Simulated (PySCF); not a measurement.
**doublet [SF2]+ at 6 levels**

We compute a comparison of 6 runs (UHF/STO-3G, UHF/3-21G, UB3LYP/6-31G*, U-wB97M-V/def2-TZVP, UB2PLYP/def2-TZVP, UM06-2X/def2-TZVP) of doublet [SF2]+. The job is set up through a Python script.

The results are computed with PySCF 2.14.0.

1 further run of the same task is left out (set aside as unsound or not needed).

**Experimental background.**

Sulfur difluoride (SF$_2$), free molecule

Sulfur difluoride is a bent triatomic molecule with a singlet ground state, $\tilde{X}\,^1A_1$ [5]. The data below refer to the gas, except for one set of vibrational frequencies measured in a matrix.

Microwave spectroscopy gives an S–F bond length of $1.5921$ Å and an F–S–F angle of $98.20^\circ$, as compiled in a reference work [2]. A second compilation lists $158.8$ pm and $98^\circ$ [1]. The two lengths differ by about $0.4$ pm, while the angles agree to the nearest degree.

The electric dipole moment is tabulated as $3.50 \times 10^{-30}$ C m [3] and as $1.05$ D [4], which are the same value to the precision quoted.

For the vibrational fundamentals of the ground state, a compilation of gas-phase spectroscopy gives $840$ cm$^{-1}$ for the symmetric stretch $\nu_1$, $357$ cm$^{-1}$ for the bend $\nu_2$ and $809$ cm$^{-1}$ for the antisymmetric stretch $\nu_3$ [7]. Later high-resolution work on the gas places $\nu_3$ a few wavenumbers higher. Compiled values for the matrix-isolated molecule are $825.4$, $357.5$ and $799.2$ cm$^{-1}$ in the same order [6]. The matrix values of the two stretches are thus lower by about $15$ and $10$ cm$^{-1}$, whereas the bend is almost unchanged. Anharmonicity puts the observed stretching fundamentals below the corresponding harmonic frequencies, by roughly $10$ cm$^{-1}$.

Three $5p$ Rydberg states have been observed by mass-selective (3+1) resonance-enhanced multiphoton ionization of $^{32}$SF$_2$, made by a pulsed discharge through SF$_6$ and argon in a molecular beam [5]. Their 0–0 band origins, given as three-photon energies above the vibrationless level of the ground state, are $71837$ cm$^{-1}$ for $\tilde{K}(5p_1)$, $72134$ cm$^{-1}$ for $\tilde{L}(5p_2)$ and $72336$ cm$^{-1}$ for $\tilde{M}(5p_3)$ [5]. These are energies between vibrational levels, and neither vertical excitation energies nor maxima of one-photon absorption. The symmetric S–F stretch, read from the band intervals of each progression, is $915$ cm$^{-1}$ in $\tilde{K}$, $912$ cm$^{-1}$ in $\tilde{L}$ and $926$ cm$^{-1}$ in $\tilde{M}$ [5]. These three frequencies describe the excited states and are to be compared with calculations on those states, not on the ground state.

Sources

[1] a printed reference work, on bonding and geometry of period 3 fluorides
[2] a printed reference work, on gas-phase molecular structures of inorganic molecules
[3] a printed reference work, on dipole and quadrupole moments of gas molecules
[4] a printed reference work, on electric dipole moments of small molecules
[5] "Observation of the 5p Rydberg states of sulfur difluoride radical by resonance-enhanced multiphoton ionization spectroscopy" (2008, arXiv:0808.1200)
[6] a printed reference work, on vibrational frequencies of triatomic metal halide molecules
[7] a printed reference work, on vibrational frequencies of triatomic metal halides

This is context; the session makes no direct comparison.

## Step 1: The structure to begin with

The species is [SF2]+ (3 atoms), meant as a doublet with charge +1. As SMILES of the parent species, `FSF`. The coordinates come from a PBE0-D4/def2-TZVP relaxation. That shape belongs to the parent species and isn't relaxed for this state.

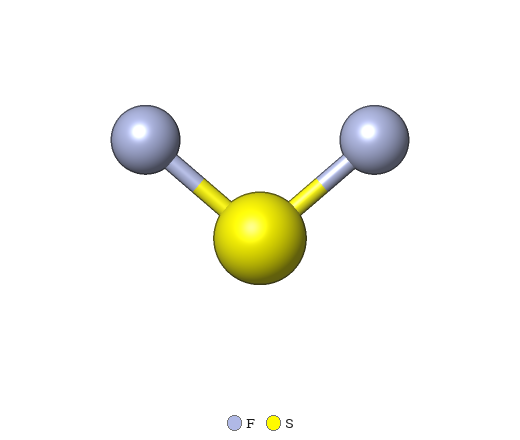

Viewed from a chosen angle; fluorine light blue, sulfur yellow.

## Step 2: A single-point energy at UHF/STO-3G (run 1)

Input file calc.py:

```python
from pyscf import gto

system = gto.M(
    atom='F 0.440140 1.116450 0.365400; S -0.601990 0.126530 -0.315250; F 0.161840 -1.242970 -0.050150',
    basis='sto-3g',
    spin=1,
    charge=1,
    max_memory=1860,
    verbose=3,
)

calc0 = system.UHF()
calc0.conv_tol = 1e-10
calc0.kernel()
if not calc0.converged:
    calc0 = calc0.newton().run(calc0.mo_coeff, calc0.mo_occ)

e_tot = calc0.e_tot
print('E(%s) = %.9f' % ('HF', e_tot))
```

Launch:

```
$ OMP_NUM_THREADS=1 python calc.py
```

What it wrote:

```text
converged SCF energy = -588.91271760862  <S^2> = 0.76676755  2S+1 = 2.0166978
E(HF) = -588.912717609
```

Run time: 0.62 s. Hardware: 1 thread of Arm Neoverse V2, shared host; peak memory 0.12 GiB.

## Step 3: A single-point energy at UHF/3-21G (run 2)

Input file geometry.xyz:

```xyz
3
F2S
F      0.440140     1.116450     0.365400
S     -0.601990     0.126530    -0.315250
F      0.161840    -1.242970    -0.050150
```

Input file run.py:

```python
from pyscf import gto, scf

mol = gto.M(
    atom='geometry.xyz',
    verbose=3,
    max_memory=1860,
    basis='3-21g',
    spin=1,
    charge=1,
)

calc0 = scf.UHF(mol)
calc0.conv_tol = 1e-10
calc0.kernel()
if not calc0.converged:
    calc0 = calc0.newton().run(calc0.mo_coeff, calc0.mo_occ)

e_tot = calc0.e_tot
print('E(%s) = %.9f' % ('HF', e_tot))
```

Launch:

```
$ OMP_NUM_THREADS=1 python run.py
```

What it wrote:

```text
converged SCF energy = -592.907328123009  <S^2> = 0.75747164  2S+1 = 2.0074577
E(HF) = -592.907328123
```

Wall time 0.52 s (1 thread of Arm Neoverse V2, shared host); peak memory 0.099 GiB.

Runs 3 to 5 aren't shown in full; the table further down has their settings and results.

## Step 4: The energy at UM06-2X/def2-TZVP (run 6)

Input file job.py:

```python
from pyscf import gto, dft

mol = gto.Mole()
mol.atom = '''
F      0.440140     1.116450     0.365400
S     -0.601990     0.126530    -0.315250
F      0.161840    -1.242970    -0.050150
'''
mol.basis = 'def2-tzvp'
mol.charge = 1
mol.verbose = 4
mol.max_memory = 1860
mol.spin = 1
mol.build()

mf = dft.UKS(mol)
mf.xc = 'm06-2x'
mf.grids.level = 5
mf.conv_tol = 1e-10
mf.kernel()
if not mf.converged:
    mf = mf.newton().run(mf.mo_coeff, mf.mo_occ)

e_tot = mf.e_tot
print(f'total energy: {e_tot:.8f} hartree')
```

Launch:

```
$ OMP_NUM_THREADS=1 python job.py
```

What it wrote:

```text
PySCF version 2.14.0

[... 53 lines left out ...]
WARN: HOMO -0.237368201442017 >= LUMO -0.237368201442024
[... 50 lines left out ...]
converged SCF energy = -597.459485108121  <S^2> = 0.75394664  2S+1 = 2.0039428
total energy: -597.45948511 hartree
```

Wall time 43 s (1 thread of Arm Neoverse V2, shared host); peak memory 0.54 GiB.

## Step 5: Overview of the runs

| run | level | integration grid | nlc grid | energy (Eh) | HOMO energy (eV) | LUMO energy (eV) | ⟨S²⟩ | wall time |
| --- | --- | --- | --- | --- | --- | --- | --- | --- |
| 1 | UHF/STO-3G | – | – | -588.912718 | -19.90 | -6.56 | 0.767 | 0.62 s |
| 2 | UHF/3-21G | – | – | -592.907328 | -22.18 | -9.29 | 0.757 | 0.52 s |
| 3 | UB3LYP/6-31G* (spherical functions) | 5 | – | -597.425895 | -16.86 | -13.30 | 0.753 | 6.9 s |
| 4 | U-wB97M-V/def2-TZVP | 5 | 1 | -597.492473 | -19.43 | -10.88 | 0.753 | 60 s |
| 5 | UB2PLYP/def2-TZVP | 5 | – | -597.329066 | -19.12 | -11.50 | 0.760 | 21 s |
| 6 | UM06-2X/def2-TZVP | 5 | – | -597.459485 | -18.78 | -12.19 | 0.754 | 43 s |

## Step 6: What came out

| quantity | value |
| --- | --- |
| run 6: total energy | -597.45949 Eh |
| run 6: HOMO energy (highest over α and β) | -18.78 eV |
| run 6: LUMO energy (lowest over α and β) | -12.19 eV |
| run 6: ⟨S²⟩ | 0.754 |

In words: Totals of different functionals can't be ranked against each other. In run 1 the basis is minimal, so the values are rough. All runs together took 2.2 min, the longest 60 s.
